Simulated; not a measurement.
# BeS: two normal modes frozen in

A grid of calculations on BeS (F-43m, No. 216; 2 atoms in the cell), to see where the energy is lowest and how it rises around there.

The COD entry's cell or inner coordinates are ideal or old and differ from later refinements, so a difference from it is no clean test against experiment.

Method: DFT PBEsol, scalar-relativistic, plane waves, PAW.

2 further runs of the same task are left out: 2 set aside as unsound or not needed.

**Measured values to compare with.**

From a printed reference work, data compilation, for a bulk crystal of BeS at 300 K: lattice constant a 4.865 Å.

How close the calculation comes is told below.

### Step 1. The structure to begin with

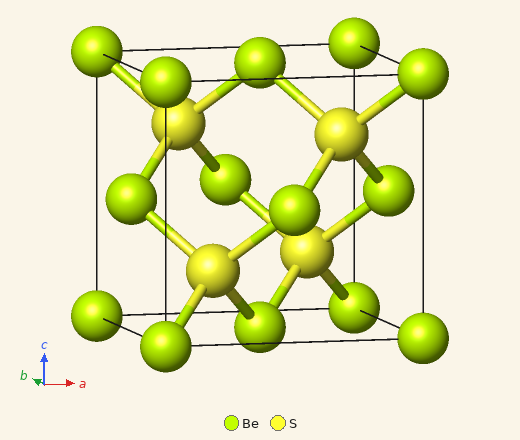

Start, viewed slightly off an axis; beryllium green, sulfur yellow. Atoms on the faces are drawn again on the opposite ones. The cell drawn here is the conventional one.

Coordinates:

```
CELL_PARAMETERS angstrom
0.00000 2.42500 2.42500
2.42500 0.00000 2.42500
2.42500 2.42500 0.00000
ATOMIC_POSITIONS crystal
Be 0.00000 0.00000 0.00000
S 0.75000 0.75000 0.75000
```

Source of the structure: the Crystallography Open Database.

### Step 2. A first look at the start

The input, input.yaml:

```yaml
crystal:
  lattice:
    - [0.0, 2.425, 2.425]
    - [2.425, 0.0, 2.425]
    - [2.425, 2.425, 0.0]
  atoms:
    - { symbol: Be, position: [0.0, 0.0, 0.0] }
    - { symbol: S, position: [0.75, 0.75, 0.75] }
basis:
  ecutwfc: 520.0
kpoints:
  mp_grid: { grid: [6, 6, 6] }
hamiltonian:
  xc: pbesol
scf:
  occupations: { method: gaussian, width: 0.1 }
output:
  forces: true
  stress: true
  eigenvalues: true
```

On the command line:

```bash
$ dft run input.yaml --threads 1 --pin off --max-ram 2048MiB --backend cpu --events-out ev --progress --plain --runs-dir out
```

Output, shortened:

```text
Warning: RAYON_NUM_THREADS=1 ignored (pool sized by the plan → 1); use --threads N
[...]
Pseudopotentials: kind: paw
Pseudopotential: Be, paw, valence charge 2, recommended cutoff 420 eV (normal), Be.paw
Pseudopotential: S, paw, valence charge 6, recommended cutoff 420 eV (normal), S.paw
Functional definition: PBEsol
[...]
Crystal: 2 atoms, lattice volume = 28.521 Å³
Basis set: ecut = 520 eV, 749 PW (Γ), exchange–correlation on 54×54×54 points (8 copies of the dense FFT grid, shifted against one another)
Bands: 8, of which v1, the nominal top of the filled ones, is band 4 counted from 1 (3 counted from 0)
Symmetry: 24 space group operations
Space group: F-43m (ITA 216), of the structure as read, at distance tolerance 3.1e-5 Å
k-points: 16 of 216 (time reversal used)
[...]
SCF iter   1: F=—  HF=-977.442195 eV  |F-HF|=—  |Δ(HF+E_count)|=         —  Δρ=3.31e-3  dr2=4.24e-3  ethr=1.77e-3  ⟨swp⟩=5.1  Hψ=1037  notcnv=0
[...]
SCF iter   6: F=-977.440783 eV  HF=-977.440783 eV  |F-HF|=2.61e-10  |Δ(HF+E_count)|=   4.06e-7  Δρ=2.39e-6  dr2=1.09e-9  ethr=1.25e-9  ⟨swp⟩=3.1  Hψ=500  notcnv=0
[...]
SCF converged after 6 iterations
Free energy (F): -977.440783 eV
[...]
E sigma→0 (E₀):  -977.440783 eV
Fermi energy:    6.765202 eV
[...]
--- Forces (eV/Å), atoms counted from 1 ---
  atom   1  Be    -0.00000000     0.00000000    -0.00000000
  atom   2  S     -0.00000000     0.00000000     0.00000000
[...]
--- Stress (GPa, compression-positive) ---
       -0.669521       0.000000      -0.000000
        0.000000      -0.669521       0.000000
       -0.000000       0.000000      -0.669521
  P = ⅓ Tr σ = -0.6695 GPa (-6.695 kbar)
--- Band table (eV; the first three rows and the last of 16) ---
  k-point 0: bands = ["-8.4097", "5.3035", "5.3035", "5.3035", "10.8849", "10.8849", "10.8849", "11.0084"]
[...]
```

It took 0.62 s on 1 thread of Arm Neoverse V2, shared host; peak memory 0.25 GiB.

The probe gives pressure -0.7 GPa, largest force 0.00 eV/Å, gap on this mesh 2.92 eV. The gap decides the next run's mesh: 8×8×8 points and a smearing of 0.02 eV.

### Step 3. The relaxation

Changes to input.yaml since step 2:

```diff
@@ -11,3 +11,3 @@
 kpoints:
-  mp_grid: { grid: [6, 6, 6] }
+  mp_grid: { grid: [8, 8, 8] }
 hamiltonian:
@@ -15,3 +15,3 @@
 scf:
-  occupations: { method: gaussian, width: 0.1 }
+  occupations: { method: gaussian, width: 0.02 }
 output:
@@ -20 +20,10 @@
   eigenvalues: true
+  write_density: true
+  write_potential: true
+  elf: true
+  volumetric_format: npy
+relax:
+  adjacent_minimum: "off"
+  f_tol: 0.005
+  max_steps: 80
+  cell: { stress_tol: 0.05 }
```

On the command line:

```bash
$ dft run input.yaml --threads 1 --pin off --max-ram 2048MiB --backend cpu --events-out ev --progress --plain --runs-dir out
```

Output:

```text
Warning: RAYON_NUM_THREADS=1 ignored (pool sized by the plan → 1); use --threads N
Engine: dft, aarch64-unknown-linux-gnu
[... 4 set-up lines as earlier in the session ...]
  exchange = pbesol_x
  correlation = pbesol_c
Crystal: 2 atoms, lattice volume = 28.521 Å³
Basis set: ecut = 520 eV, 749 PW (Γ), exchange–correlation on 54×54×54 points (8 copies of the dense FFT grid, shifted against one another)
Bands: 8, of which v1, the nominal top of the filled ones, is band 4 counted from 1 (3 counted from 0)
[... 2 set-up lines as earlier in the session ...]
k-points: 29 of 512 (time reversal used)
Non-local potential: Be, projectors of the file, l = 0: 2, l = 1: 2, l = 2: 1
Non-local potential: S, projectors of the file, l = 0: 2, l = 1: 2, l = 2: 2
PAW form: soft (Blöchl's): semilocal exchange-correlation on the pseudo side does not see the compensation charge
PAW frozen core: Be, regenerated for the run's functional, and the local potential with it (the file was generated under x = pbe(κ = 0.804, μ = 0.2195149727645171), c = pbe(β = 0.06672455060314922))
PAW frozen core: S, regenerated for the run's functional, and the local potential with it (the file was generated under x = pbe(κ = 0.804, μ = 0.2195149727645171), c = pbe(β = 0.06672455060314922))
PAW one-centre angular grid: Be, 110 points (default); XC on 64 Gauss nodes
PAW one-centre angular grid: S, 110 points (default); XC on 64 Gauss nodes
Initial density: superposition of atomic densities (neutral atoms: chi_scale 0, normalization atom), corrected by the library's trained network
Initial wavefunctions: pseudopotential atomic-orbital guess
Functional: x = pbesol(κ = 0.804, μ = 0.12345679012345678), c = pbesol(β = 0.046)
SCF iter   1: F=—  HF=-977.445089 eV  |F-HF|=—  |Δ(HF+E_count)|=         —  Δρ=3.46e-3  dr2=4.67e-3  ethr=1.77e-3  ⟨swp⟩=5.3  Hψ=1920  notcnv=0
preconditioner: auto → none  [insulator: Δε(μ)=2.883 eV  Ē_g=12.699 eV  σ=0.020 eV  W_gap=1.00  n_scr=0 (ndim 8)  ℏωp=19.7 eV  f_vac=0.000  D(μ)=0.00/eV (n_scr^D=0)  ε∞_Penn≈3.4]
SCF iter   2: F=—  HF=-977.443661 eV  |F-HF|=—  |Δ(HF+E_count)|=   1.43e-3  Δρ=1.16e-3  dr2=4.21e-4  ethr=5.84e-5  ⟨swp⟩=2.9  Hψ=666  notcnv=0
SCF iter   3: F=—  HF=-977.443725 eV  |F-HF|=—  |Δ(HF+E_count)|=   6.39e-5  Δρ=2.72e-4  dr2=1.39e-5  ethr=5.26e-6  ⟨swp⟩=2.0  Hψ=344  notcnv=0
SCF iter   4: F=—  HF=-977.443726 eV  |F-HF|=—  |Δ(HF+E_count)|=   6.75e-7  Δρ=3.58e-5  dr2=3.72e-7  ethr=1.74e-7  ⟨swp⟩=2.0  Hψ=324  notcnv=0
SCF iter   5: F=—  HF=-977.443726 eV  |F-HF|=—  |Δ(HF+E_count)|=   2.53e-7  Δρ=4.34e-5  dr2=7.35e-7  ethr=4.65e-9  ⟨swp⟩=2.0  Hψ=348  notcnv=0
SCF iter   6: F=-977.443726 eV  HF=-977.443726 eV  |F-HF|=9.52e-11  |Δ(HF+E_count)|=   2.63e-7  Δρ=7.66e-7  dr2=9.43e-11  ethr=1.25e-9  ⟨swp⟩=6.0  Hψ=1238  notcnv=0
SCF 1 converged in 6 iterations: F = -977.443726 eV  dr2 = 9.43e-11
relax step   1: F+E_penalty+E_count = -977.44372593 eV  Δ(F+E_penalty+E_count) = +0.000e0 eV  max|allowed force component| = 1.746e-16 eV/Å  Δτ_max = 0.0000 Å  P = -0.710 GPa  Ω = 28.521 Å³  (6 SCF iters, dr2 threshold 1.00e-7 eV, accepted)
Crystal: 2 atoms, lattice volume = 28.399 Å³
Initial density: handed on by an earlier stage of this run
Initial wavefunctions: those handed on with the density
iter 1 solved again at ethr=5.66e-7 eV; its pass at ethr=3.10e-3 eV (dr2=4.53e-5 eV) is discarded
SCF iter   1: F=—  HF=-977.444141 eV  |F-HF|=—  |Δ(HF+E_count)|=         —  Δρ=3.40e-4  dr2=4.44e-5  ethr=5.66e-7  ⟨swp⟩=1.3  Hψ=1910  notcnv=0
preconditioner: auto → none  [insulator: Δε(μ)=2.915 eV  Ē_g=12.742 eV  σ=0.020 eV  W_gap=1.00  n_scr=0 (ndim 8)  ℏωp=19.7 eV  f_vac=0.000  D(μ)=0.00/eV (n_scr^D=0)  ε∞_Penn≈3.4]
SCF iter   2: F=—  HF=-977.444116 eV  |F-HF|=—  |Δ(HF+E_count)|=   2.54e-5  Δρ=1.19e-4  dr2=5.70e-6  ethr=5.55e-7  ⟨swp⟩=1.0  Hψ=232  notcnv=0
SCF iter   3: F=-977.444114 eV  HF=-977.444114 eV  |F-HF|=3.50e-8  |Δ(HF+E_count)|=   1.44e-6  Δρ=2.07e-5  dr2=1.06e-7  ethr=2.50e-9  ⟨swp⟩=6.3  Hψ=1334  notcnv=0
SCF 2 converged in 3 iterations: F = -977.444114 eV  dr2 = 1.06e-7
relax step   2: F+E_penalty+E_count = -977.44411407 eV  Δ(F+E_penalty+E_count) = -3.881e-4 eV  max|allowed force component| = 4.857e-17 eV/Å  Δτ_max = 0.0000 Å  P = -0.303 GPa  Ω = 28.399 Å³  energy of the carried Pulay correction = +3.046e-6 eV  (3 SCF iters, dr2 threshold 2.00e-7 eV, accepted)
Crystal: 2 atoms, lattice volume = 28.310 Å³
iter 1 solved again at ethr=3.32e-7 eV; its pass at ethr=3.10e-3 eV (dr2=2.65e-5 eV) is discarded
SCF iter   1: F=—  HF=-977.444221 eV  |F-HF|=—  |Δ(HF+E_count)|=         —  Δρ=2.59e-4  dr2=2.60e-5  ethr=3.32e-7  ⟨swp⟩=1.2  Hψ=1888  notcnv=0
preconditioner: auto → none  [insulator: Δε(μ)=2.908 eV  Ē_g=12.761 eV  σ=0.020 eV  W_gap=1.00  n_scr=0 (ndim 8)  ℏωp=19.7 eV  f_vac=0.000  D(μ)=0.00/eV (n_scr^D=0)  ε∞_Penn≈3.4]
SCF iter   2: F=—  HF=-977.444201 eV  |F-HF|=—  |Δ(HF+E_count)|=   1.93e-5  Δρ=9.06e-5  dr2=3.32e-6  ethr=3.25e-7  ⟨swp⟩=1.0  Hψ=232  notcnv=0
SCF iter   3: F=-977.444201 eV  HF=-977.444201 eV  |F-HF|=2.46e-8  |Δ(HF+E_count)|=   7.11e-7  Δρ=1.81e-5  dr2=8.20e-8  ethr=2.50e-9  ⟨swp⟩=6.1  Hψ=1281  notcnv=0
SCF 3 converged in 3 iterations: F = -977.444201 eV  dr2 = 8.20e-8
relax step   3: F+E_penalty+E_count = -977.44420073 eV  Δ(F+E_penalty+E_count) = -8.666e-5 eV  max|allowed force component| = 2.776e-17 eV/Å  Δτ_max = 0.0000 Å  P = +0.003 GPa  Ω = 28.310 Å³  energy of the carried Pulay correction = +5.307e-6 eV  (3 SCF iters, dr2 threshold 2.00e-7 eV, accepted)
Initial wavefunctions: pseudopotential atomic-orbital guess (no wavefunctions were taken with the density)
iter 1 solved again at ethr=7.37e-7 eV; its pass at ethr=3.10e-3 eV (dr2=5.90e-5 eV) is discarded
SCF iter   1: F=—  HF=-977.444207 eV  |F-HF|=—  |Δ(HF+E_count)|=         —  Δρ=1.81e-5  dr2=7.89e-8  ethr=7.37e-7  ⟨swp⟩=2.4  Hψ=2548  notcnv=0
eigensolver tolerance schedule: the retry pair's looser diagonalisation over-reported the residual by 746.67 of it (diagonalisation noise at 0.22 of the residual, at the tolerance the schedule requests for it); recorded, not acted on — ethr = c·dr2/N_el stays at c = 1.0e-1
SCF iter   2: F=—  HF=-977.444195 eV  |F-HF|=—  |Δ(HF+E_count)|=   1.15e-5  Δρ=6.55e-6  dr2=8.06e-9  ethr=9.86e-10  ⟨swp⟩=2.2  Hψ=346  notcnv=0
SCF iter   3: F=—  HF=-977.444195 eV  |F-HF|=—  |Δ(HF+E_count)|=   5.18e-9  Δρ=2.61e-6  dr2=1.26e-9  ethr=1.01e-10  ⟨swp⟩=1.2  Hψ=240  notcnv=0
SCF iter   4: F=-977.444195 eV  HF=-977.444195 eV  |F-HF|=2.84e-12  |Δ(HF+E_count)|=   1.09e-9  Δρ=1.06e-7  dr2=1.43e-12  ethr=1.00e-12  ⟨swp⟩=4.3  Hψ=1064  notcnv=0
SCF 4 converged in 4 iterations: F = -977.444195 eV  dr2 = 1.43e-12
relax step   4: F+E_penalty+E_count = -977.44419548 eV  Δ(F+E_penalty+E_count) = +5.259e-6 eV  max|allowed force component| = 7.980e-17 eV/Å  Δτ_max = 0.0000 Å  P = +0.003 GPa  Ω = 28.310 Å³  stress off target by 3.23e-3 GPa  SCF on the basis re-selected at this cell (its energy is not comparable with the rows above)  (4 SCF iters)
basis re-selected at this cell: Δ(F+E_penalty+E_count) = +5.259e-6 eV, ΔP = +0.000 GPa vs the last step (what re-selecting the basis moved, of the pressure what is left beyond the Pulay correction that the steps carried, after the strain that the cell walked since its last selection, with what the two solves' SCF thresholds leave and, on support functions, any second-order correction that the steps lacked; it is no measure of the basis error at this ecutwfc). This SCF's stress stands 3.23e-3 GPa from its target on what of the cell is left free (relax.cell.stress_tol is 5.00e-2 GPa) and its largest allowed force component is 7.98e-17 eV/Å (relax.f_tol is 5.00e-3 eV/Å): within both
SCF converged after 4 iterations
Free energy (F): -977.444195 eV
Harris-Foulkes:  -977.444195 eV  (|F-HF|=2.84e-12)
Internal energy: -977.444195 eV  (E = F + TS)
E sigma→0 (E₀):  -977.444195 eV
Fermi energy:    6.841547 eV
--- Per-component energies (eV) ---
  E_band       = 1.452814
  E_kinetic    = 128.178348
  E_local      = -114.322871  (includes V_loc(G=0)·N_el)
  E_nonlocal   = 32.930116
  E_hartree    = 34.918509
  E_xc         = -116.169916
  E_vxc        = -108.784514  (∫ρ·V_xc dr)
  E_paw        = -641.482081  (= ΣΔE_a)
  E_vpaw       = -6.385281  (= ΣTr[D̂ρ^β])
  E_aug_tail   = 0.000001  (compensation charges beyond the density's cutoff)
  E_ewald      = -301.567781
  E_core_change = 0.071481  (= ΣΔE_core)
  E_smearing   = -0.000000  (= −TS)
  E_closure    = -0.000000  (closes the sum)
  Σ components = -977.444195   (vs F -977.444195, Δ=0.00e0)
--- Forces (eV/Å), atoms counted from 1 ---
  atom   1  Be    -0.00000000    -0.00000000     0.00000000
  atom   2  S      0.00000000     0.00000000     0.00000000
  max |Σ_I F_I| component: 1.36e-16 eV/Å
--- Stress (GPa, compression-positive) ---
        0.003228      -0.000000      -0.000000
       -0.000000       0.003228       0.000000
       -0.000000       0.000000       0.003228
  P = ⅓ Tr σ = 0.0032 GPa (0.032 kbar)
--- Band table (eV; the first three rows and the last of 29) ---
  k-point 0: bands = ["-8.3759", "5.3877", "5.3877", "5.3877", "10.9665", "10.9665", "10.9665", "11.1555"]
  k-point 1: bands = ["-8.1952", "4.1564", "5.1835", "5.1835", "10.8845", "11.3272", "11.3272", "12.4754"]
  k-point 2: bands = ["-7.6960", "2.0136", "4.7785", "4.7785", "10.8392", "11.8687", "11.8687", "14.5771"]
  k-point 28: bands = ["-6.1083", "1.0810", "1.4186", "1.9472", "11.7023", "13.3172", "13.7392", "14.2080"]
--- Relaxed structure (3 steps of the walk, 3 accepted, 1 SCFs on fresh bases) ---
  F+E_penalty+E_count = -977.44419548 eV   max|allowed force component| = 7.980e-17 eV/Å   (the final SCF, on the basis selected at the relaxed cell)
  cell:  # Å, volume = 28.3095 Å³
    - [-1.598672975320991e-33, 2.418989995509282, 2.418989995509282]
    - [2.418989995509282, 1.6496266956499473e-33, 2.418989995509282]
    - [2.418989995509282, 2.418989995509282, 5.553955515856193e-33]
  atoms:
    - { symbol: Be, position: [2.6804179638379046e-34, -4.930645390269727e-34, -4.864462230668791e-34] }
    - { symbol: S, position: [0.75, 0.75, 0.75] }
```

Run time: 4 s. Hardware: 1 thread of Arm Neoverse V2, shared host; peak memory 0.27 GiB.

Step by step:

```csv
step,energy from step 1 (eV/cell),largest force component (eV/Å),pressure (GPa),volume (Å³)
1,0.0000,0.0000,-0.71,28.52
2,-0.0004,0.0000,-0.30,28.40
3,-0.0005,0.0000,0.00,28.31
4,-0.0005,0.0000,0.00,28.31
```

Step 1 is the start. Step 4 repeats the geometry before it on a plane-wave basis chosen anew for that cell, so its energy need not be comparable with the rows above.

Lengths and angles in the start's conventional setting:

|  | before | after | change |
| --- | --- | --- | --- |
| a (Å) | 4.850 | 4.838 | -0.2 % |
| b (Å) | 4.850 | 4.838 | -0.2 % |
| c (Å) | 4.850 | 4.838 | -0.2 % |
| volume (Å³/atom) | 14.26 | 14.15 | -0.7 % |
| shortest distance (Å) | 2.100 | 2.095 | -0.2 % |
| space group (0.01 Å) | F-43m | F-43m | same |

Forces and stress were held to the start's 24 operations: a distortion of lower symmetry was not tested.

Axes a, b and c in the maps are those of this run's conventional cell (a, b, c = 4.838, 4.838, 4.838 Å).

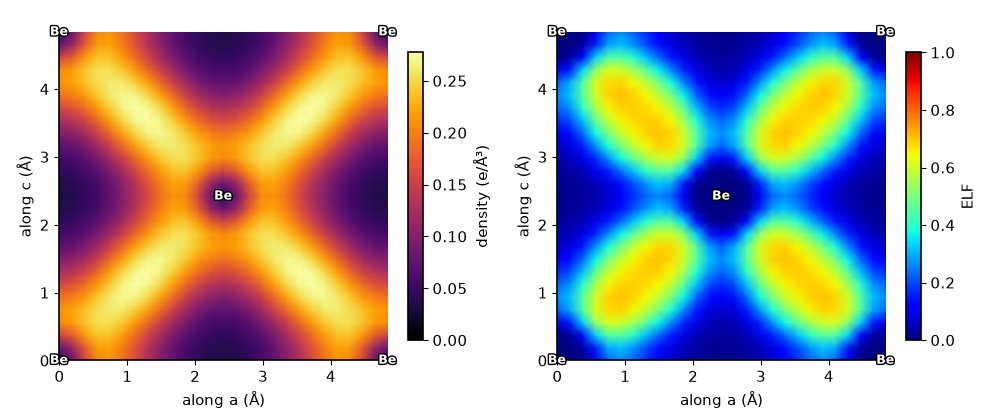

Density (left) and ELF (right) in a lattice plane of the grid's cell (edges 4.84 and 4.84 Å, at 0.000 of the third edge), which holds Be. Only atoms in the plane are labelled. Both are smooth fields of the valence electrons: close to the nuclei they are not physical.

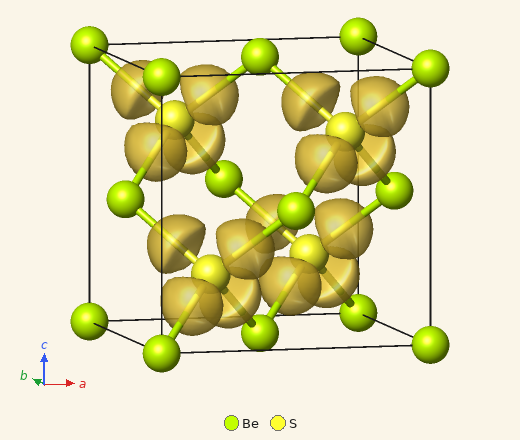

Surface of ELF = 0.85, drawn in one cell.

Outside the cores ELF peaks at 0.93 on the S–Be line, 0.9 Å from S.

### Step 4. Reference cell

The input, input.yaml:

```yaml
crystal:
  lattice:
    - [0.0, 2.4189899955, 2.4189899955]
    - [2.4189899955, 0.0, 2.4189899955]
    - [2.4189899955, 2.4189899955, 0.0]
  atoms:
    - { symbol: Be, position: [0.0, 0.0, 0.0] }
    - { symbol: S, position: [0.75, 0.75, 0.75] }
basis:
  ecutwfc: 520.0
kpoints:
  mp_grid: { grid: [8, 8, 8] }
hamiltonian:
  xc: pbesol
scf:
  occupations: { method: gaussian, width: 0.05 }
output:
  forces: true
  stress: true
  eigenvalues: true
```

On the command line:

```bash
$ dft run input.yaml --threads 1 --pin off --max-ram 2048MiB --backend cpu --events-out ev --progress --plain --runs-dir out
```

Output, shortened:

```text
[...]
SCF converged after 6 iterations
Free energy (F): -977.444195 eV
[...]
E sigma→0 (E₀):  -977.444195 eV
Fermi energy:    6.841547 eV
[...]
--- Forces (eV/Å), atoms counted from 1 ---
  atom   1  Be    -0.00000000     0.00000000     0.00000000
  atom   2  S     -0.00000000     0.00000000    -0.00000000
[...]
--- Stress (GPa, compression-positive) ---
        0.003238       0.000000      -0.000000
        0.000000       0.003238       0.000000
       -0.000000       0.000000       0.003238
  P = ⅓ Tr σ = 0.0032 GPa (0.032 kbar)
--- Band table (eV; the first three rows and the last of 29) ---
  k-point 0: bands = ["-8.3759", "5.3876", "5.3876", "5.3876", "10.9665", "10.9665", "10.9665", "11.1555"]
[...]
```

Wall time 0.91 s (1 thread of Arm Neoverse V2, shared host); peak memory 0.26 GiB.

### Step 5. Harmonic modes of this cell

Changes to input.yaml since step 4:

```diff
@@ -17,4 +17,8 @@
 output:
-  forces: true
-  stress: true
   eigenvalues: true
+phonons:
+  method: fd
+  supercell: [1, 1, 1]
+  amplitude: 0.02
+  eigenvectors: true
+  dielectric: false
```

On the command line:

```bash
$ dft run input.yaml --threads 1 --pin off --max-ram 2048MiB --backend cpu --events-out ev --progress --plain --runs-dir out
```

Output, shortened:

```text
Warning: RAYON_NUM_THREADS=1 ignored (pool sized by the plan → 1); use --threads N
[...]
[... 4 set-up lines as earlier in the session ...]
[...]
Crystal: 2 atoms, lattice volume = 28.310 Å³
Basis set: ecut = 520 eV, 749 PW (Γ), exchange–correlation on 54×54×54 points (8 copies of the dense FFT grid, shifted against one another)
Bands: 8, of which v1, the nominal top of the filled ones, is band 4 counted from 1 (3 counted from 0)
[... 1 set-up line as earlier in the session ...]
k-points: 29 of 512 (time reversal used)
[...]
SCF iter   1: F=—  HF=-977.445545 eV  |F-HF|=—  |Δ(HF+E_count)|=         —  Δρ=3.49e-3  dr2=4.68e-3  ethr=1.77e-3  ⟨swp⟩=5.2  Hψ=1910  notcnv=0
[...]
Symmetry: 4 space group operations
[...]
Fermi energy:    6.841547 eV
[...]
--- Forces (eV/Å), atoms counted from 1 ---
  atom   1  Be    -0.00000000     0.00000000    -0.00000000
  atom   2  S     -0.00000000     0.00000000     0.00000000
[...]
--- Band table (eV; the first three rows and the last of 29) ---
  k-point 0: bands = ["-8.3759", "5.3876", "5.3876", "5.3876", "10.9665", "10.9665", "10.9665", "11.1555"]
[...]
--- Phonons: 2 displaced members + reference (amplitude 0.02 Å, Σ member SCF iterations 12) ---
  symmetry images taken by strict's conditions (phonons.symmetry_images: auto; settled by no image being taken that strict refuses)
  ASR residual: 1.326e-4 → 0.000e0 eV/Å²; symmetrization residual: 5.968e-5 eV/Å²
  largest component of a force at the reference: 4.1e-16 eV/Å
  ASR residual per site (eV/Å²): 1.33e-4 6.02e-5
  Γ frequencies (cm⁻¹): 0.00 0.00 0.00 576.96 576.96 576.96
  density of states and harmonic sums: on the 22×22×22 q-mesh, interpolated from the force constants of a 1×1×1 supercell (no non-analytic term)
  largest difference from the sums on the solved wave vectors: F 3.23e-1 eV, S 5.81e-4 and C_V 2.58e-4 eV/K
[...]
```

It took 5.2 s on 1 thread of Arm Neoverse V2, shared host; peak memory 0.34 GiB.

Wavenumbers in cm⁻¹, from the file of eigenvectors (i: imaginary; no LO–TO term): 1: 0, 2: 0, 3: 0, 4: 577, 5: 577, 6: 577. Three modes near zero are the rigid translations.

### Step 6. Setting up the map

The energy is mapped over two normal modes frozen in (zone-centre modes of the cell shown).

- amplitude of mode 4 (577 cm⁻¹), largest displacement: 11 values from −0.092 to 0.092 Å
- amplitude of mode 6 (577 cm⁻¹), largest displacement: 11 values from −0.092 to 0.092 Å

Nothing else is relaxed (the cell and all other modes fixed). Energies count from the relaxed high-symmetry cell. Points are written as (first, second).

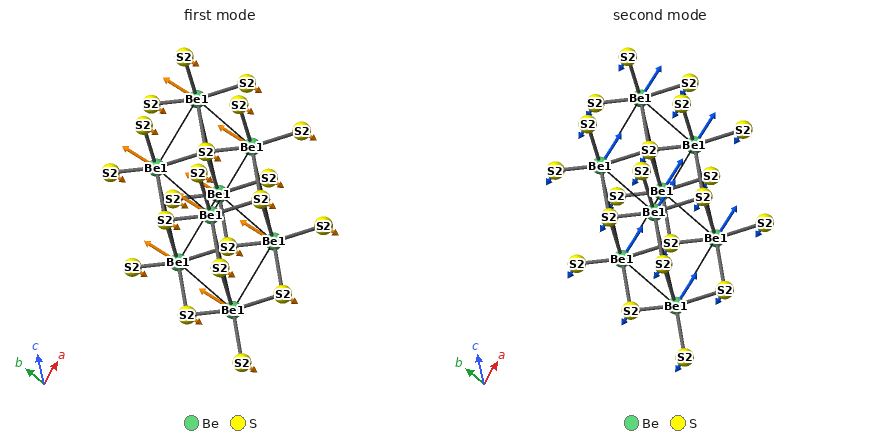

The reference structure; its two panels give the patterns of the first and the second mode as arrows.

The patterns, per unit of each coordinate (Å):

| atom | x1 | y1 | z1 | x2 | y2 | z2 |
| --- | --- | --- | --- | --- | --- | --- |
| Be1 | 1.000 | 0.000 | 0.000 | 0.000 | 1.000 | 0.000 |
| S2 | -0.281 | 0.000 | 0.000 | 0.000 | -0.281 | 0.000 |

Below, 8 of the grid's runs; all are launched alike.

(Continued in part 2 of 2.)
